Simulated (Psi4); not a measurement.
# LiH (SMILES [LiH]): wB97X/cc-pVTZ

What is the vertical singlet–triplet gap of LiH at wB97X/cc-pVTZ? 

The results are computed with Psi4 1.11.

**Experimental background.**

Lithium hydride, LiH, free molecule: measured properties

For the X ¹Σ⁺ ground state, reference works give an equilibrium bond length of 1.596 Å [7], with 1.59535 Å [9] and 1.60 Å [10] as further compiled values. The harmonic wavenumber ω_e is 1405.6 cm⁻¹ [7] or 1405.7 cm⁻¹ [6], and the rotational constant B_e is 7.514 cm⁻¹ [7]. Taken with the bond length, this B_e fits ⁷LiH. A rotational constant given simply as B, 7.51 cm⁻¹ [8], matches B_e and not the slightly smaller constant of the vibrational ground level.

The compiled dipole moments are 5.884 D [11], 5.88 D [10] and −5.882 D [12]. The last follows a convention in which a positive sign would put the negative charge on lithium [12], so its minus sign means Li⁺H⁻.

Three lines of the A ¹Σ⁺ – X ¹Σ⁺ system of ⁷LiH were measured by laser-induced fluorescence in a cold supersonic beam, with lithium supplied by laser ablation [5]. From v″ = 0 to v′ = 3, R(0) lies at 805798.1 GHz and R(1) at 805702.4 GHz; from v″ = 1 to v′ = 6, R(0) lies at 797837.6 GHz [5]. The wavemeter's absolute accuracy was ±0.6 GHz, and the frequencies agree with earlier tabulated ones or, for untabulated lines, with values from Dunham coefficients [5]. Each is a transition between single rovibrational levels, to be compared with a calculated level difference and not with a vertical excitation energy.

The compiled energy for dissociation into gaseous atoms is 56 kcal/mol at 0 K [3], and the bond enthalpy at 298 K is 56.91 ± 0.01 kcal/mol [1]. The zero-point energy, about 2 kcal/mol, has to be added to the 0 K value before it is compared with a calculated well depth. The standard enthalpy of formation of the gas is 139.2 kJ/mol [15], which is consistent with the 298 K bond enthalpy.

The compiled electron affinity is 0.342 ± 0.012 eV [4]. Two further compiled values belong to the deuterated molecule, LiD: a first ionization energy of 7.7 ± 0.1 eV [13], and a quadrupole coupling eqQ at the deuteron of 0.033 ± 0.001 MHz, from molecular beam resonance [14]. The isotope shift of the ionization energy is well below the quoted uncertainty.

One compiled dissociation energy, 2.43 eV, is labelled as a room-temperature value [2]. The label is doubtful, since the figure matches the 0 K energy and falls below the 298 K enthalpy.

Sources

[1] a printed reference work, on ionic radii and diatomic bond strengths tables
[2] a printed reference work, on covalent bonding in s-state diatomic molecules
[3] a printed reference work, on heats of formation and dissociation energies
[4] a printed reference work, on electron affinities of molecules and radicals
[5] "A supersonic beam of cold lithium hydride molecules" (2006, arXiv:physics/0612163)
[6] a printed reference work, on ab initio calculations of small molecule properties
[7] a printed reference work, on spectroscopic constants of diatomic molecules
[8] a printed reference work, on rotational energy levels and spectroscopy of linear molecules
[9] a printed reference work, on spectroscopic constants of diatomic molecules
[10] a printed reference work, on bond lengths and dipole moments of small molecules
[11] a printed reference work, on electric dipole moments of small molecules
[12] a printed reference work, on semiempirical orbital calculations compared with observed diatomic molecules
[13] a printed reference work, on gas-phase ionization energies and ion formation enthalpies
[14] a printed reference work, on hyperfine interactions from molecular beam resonance spectroscopy
[15] a printed reference work, on thermodynamic formation data for lead, lithium, magnesium compounds

This is context; the session makes no direct comparison.

## (1) The structure to begin with

LiH has 2 atoms, charge 0, and is taken as a singlet. As SMILES, `[LiH]`. Geometry: the measured bond length.

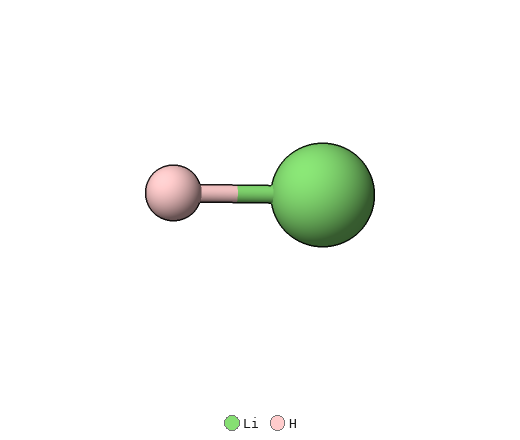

Viewed from a chosen angle; lithium green, hydrogen pink.

## (2) The energy at wB97X/cc-pVTZ

run.py reads:

```python
import psi4

psi4.set_memory('1600 MB')
psi4.set_num_threads(1)
psi4.core.set_output_file('run.log', False)

geom = psi4.geometry("""
0 1
Li
H 1 1.5957
symmetry c1
no_reorient
no_com
""")

options = {'basis': 'cc-pVTZ', 'puream': True, 'e_convergence': 1e-09, 'd_convergence': 1e-08, 'scf_type': 'pk', 'dft_radial_points': 99, 'dft_spherical_points': 590}
psi4.set_options(options)

result, w = psi4.energy("wb97x", return_wfn=True)
psi4.oeprop(w, "MULLIKEN_CHARGES", "DIPOLE", "MAYER_INDICES")
print('E =', round(result, 9))
for k, v in sorted(psi4.core.scalar_variables().items()):
    print(f'{k:45s} {v:18.10f}')
```

Command:

```sh
$ python run.py
```

run.log:

```text
[...]
  Running in c1 symmetry.
[...]
  Nuclear repulsion =    0.994881012727956
[...]
  Multiplicity = 1
[...]
  Nalpha       = 2
  Nbeta        = 2
[...]
    Number of basis functions: 44
[...]
   @RKS iter   1:    -8.04735353871490   -2.51426e-01   3.56616e-03 ADIIS/DIIS
[...]
   @RKS iter   9:    -8.07475929597836   -2.35545e-12   3.47330e-09 DIIS
[...]
    Orbital Energies [Eh]
    ---------------------
    Doubly Occupied:
       1A     -2.104059     2A     -0.287296
    Virtual:
       3A      0.006974     4A      0.041467     5A      0.041467
       6A      0.078359     7A      0.124375     8A      0.124375
       9A      0.134240    10A      0.182327    11A      0.207472
      12A      0.207472    13A      0.208214    14A      0.208214
      15A      0.298116    16A      0.422972    17A      0.445505
      18A      0.445505    19A      0.501716    20A      0.501716
      21A      0.514137    22A      0.514137    23A      0.518903
      24A      0.518903    25A      0.536396    26A      0.614232
[...]
  @RKS Final Energy:    -8.07475929597836
   => Energetics <=
    Nuclear Repulsion Energy =              0.9948810127279565
    One-Electron Energy =                 -12.4633468541306218
    Two-Electron Energy =                   4.7841742817377853
    DFT Exchange-Correlation Energy =      -1.3904677363134805
    Empirical Dispersion Energy =           0.0000000000000000
    VV10 Nonlocal Energy =                  0.0000000000000000
    Total Energy =                         -8.0747592959783603
[...]
 Multipole Moments:
 ------------------------------------------------------------------------------------
     Multipole            Electronic (a.u.)      Nuclear  (a.u.)        Total (a.u.)
 ------------------------------------------------------------------------------------
 L = 1.  Multiply by 2.5417464519 to convert [e a0] to [Debye]
 Dipole X            :          0.0000000            0.0000000            0.0000000
 Dipole Y            :         -0.0000000            0.0000000           -0.0000000
 Dipole Z            :         -3.8260408            1.5004326           -2.3256082
 Magnitude           :                                                    2.3256082
[...]
  Mulliken Charges: (a.u.)
   Center  Symbol    Alpha    Beta     Spin     Total
       1    LI     1.41326  1.41326  0.00000  0.17347
       2     H     0.58674  0.58674  0.00000 -0.17347
   Total alpha =  2.00000, Total beta =  2.00000, Total charge =  0.00000
  Mayer Bond Indices:
[...]
```

The script printed:

```text
E = -8.074759296
CURRENT ENERGY                                     -8.0747592960
CURRENT REFERENCE ENERGY                           -8.0747592960
DD SOLVATION ENERGY                                 0.0000000000
DFT FUNCTIONAL TOTAL ENERGY                        -8.0747592960
DFT TOTAL ENERGY                                   -8.0747592960
DFT VV10 ENERGY                                     0.0000000000
DFT XC ENERGY                                      -1.3904677363
GRID ELECTRONS ALPHA                                2.0000000988
GRID ELECTRONS BETA                                 2.0000000988
GRID ELECTRONS TOTAL                                4.0000001977
NUCLEAR REPULSION ENERGY                            0.9948810127
ONE-ELECTRON ENERGY                               -12.4633468541
PCM POLARIZATION ENERGY                             0.0000000000
PE ENERGY                                           0.0000000000
SCF ITERATION ENERGY                               -8.0747592960
SCF ITERATIONS                                      9.0000000000
SCF TOTAL ENERGY                                   -8.0747592960
TWO-ELECTRON ENERGY                                 4.7841742817
XC GRID RADIAL POINTS                              99.0000000000
XC GRID SPHERICAL POINTS                          590.0000000000
XC GRID TOTAL POINTS                           113145.0000000000
```

Wall time 5.7 s (1 thread of AMD EPYC 7R43 (Zen 3), shared host); peak memory 0.46 GiB.

## (3) The triplet: energy and forces at U-wB97X/cc-pVTZ

input.dat reads:

```
memory 1600 mb

molecule geom {
  0 3
  Li
  H 1 r2

  r2 = 1.5957
  symmetry c1
}

set globals {
  basis                cc-pVTZ
  reference            uks
  puream               true
  e_convergence        1e-09
  d_convergence        1e-08
  scf_type             pk
  dft_radial_points    99
  dft_spherical_points 590
  maxiter              100
}

E, wfn = gradient('wb97x', return_wfn=True)
oeprop(wfn, 'DIPOLE', 'LOWDIN_CHARGES', 'MAYER_INDICES')
```

Command:

```sh
$ psi4 -i input.dat -o output.dat -n 1
```

output.dat:

```text
[...]
  Running in c1 symmetry.
[...]
  Nuclear repulsion =    0.994881012727956
[...]
  Multiplicity = 3
[...]
  Nalpha       = 3
  Nbeta        = 1
[...]
    Number of basis functions: 44
[...]
   @UKS iter   1:    -7.93825992161068   -1.42332e-01   1.75915e-03 ADIIS/DIIS
[...]
   @UKS iter  10:    -7.94919163162867   -8.78053e-12   5.25146e-09 DIIS
[...]
   @S^2 Observed:                2.000030034E+00
[...]
    Orbital Energies [Eh]
    ---------------------
    Alpha Occupied:
       1A     -2.140498     2A     -0.550641     3A     -0.171970
    Alpha Virtual:
       4A      0.016151     5A      0.016151     6A      0.038877
       7A      0.098436     8A      0.098436     9A      0.108428
      10A      0.153446    11A      0.179014    12A      0.179014
      13A      0.194030    14A      0.194030    15A      0.264373
      16A      0.350245    17A      0.419409    18A      0.419409
      19A      0.445209    20A      0.466005    21A      0.466005
      22A      0.496680    23A      0.496681    24A      0.502005
      25A      0.502005    26A      0.602520    27A      0.634866
[...]
  @UKS Final Energy:    -7.94919163162867
   => Energetics <=
    Nuclear Repulsion Energy =              0.9948810127279565
    One-Electron Energy =                 -12.0179961324764744
    Two-Electron Energy =                   4.4201462605919852
    DFT Exchange-Correlation Energy =      -1.3462227724721385
    Empirical Dispersion Energy =           0.0000000000000000
    VV10 Nonlocal Energy =                  0.0000000000000000
    Total Energy =                         -7.9491916316286710
[...]
  -Total Gradient:
     Atom            X                  Y                   Z
    ------   -----------------  -----------------  -----------------
       1       -0.000000000000     0.000000000000     0.033734745554
       2        0.000000000000    -0.000000000000    -0.033736577612
[...]
 Multipole Moments:
 ------------------------------------------------------------------------------------
     Multipole            Electronic (a.u.)      Nuclear  (a.u.)        Total (a.u.)
 ------------------------------------------------------------------------------------
 L = 1.  Multiply by 2.5417464519 to convert [e a0] to [Debye]
 Dipole X            :         -0.0000000            0.0000000           -0.0000000
 Dipole Y            :         -0.0000000            0.0000000           -0.0000000
 Dipole Z            :          0.2771592            1.5004326            1.7775917
 Magnitude           :                                                    1.7775917
[...]
```

It took 9.3 s on 1 thread of AMD EPYC 7R43 (Zen 3), shared host; peak memory 0.47 GiB.

## (4) Results

At wB97X/cc-pVTZ:

| quantity | value |
| --- | --- |
| singlet: total energy | -8.07476 Eh |
| singlet: dipole moment | 5.91 D |
| singlet: HOMO energy | -7.82 eV |
| singlet: LUMO energy | 0.19 eV |
| singlet: HOMO–LUMO gap | 8.01 eV |
| triplet: total energy | -7.94919 Eh |
| triplet: dipole moment | 4.52 D |
| triplet: HOMO energy (highest over α and β) | -4.68 eV |
| triplet: LUMO energy (lowest over α and β) | 0.44 eV |
| triplet: ⟨S²⟩ | 2.000 |
| triplet: largest force on an atom | 1.735 eV/Å |
| vertical energy of the triplet above the singlet | 3.417 eV |

What this shows: At this shape the triplet lies 3.42 eV (79 kcal/mol) above the singlet.
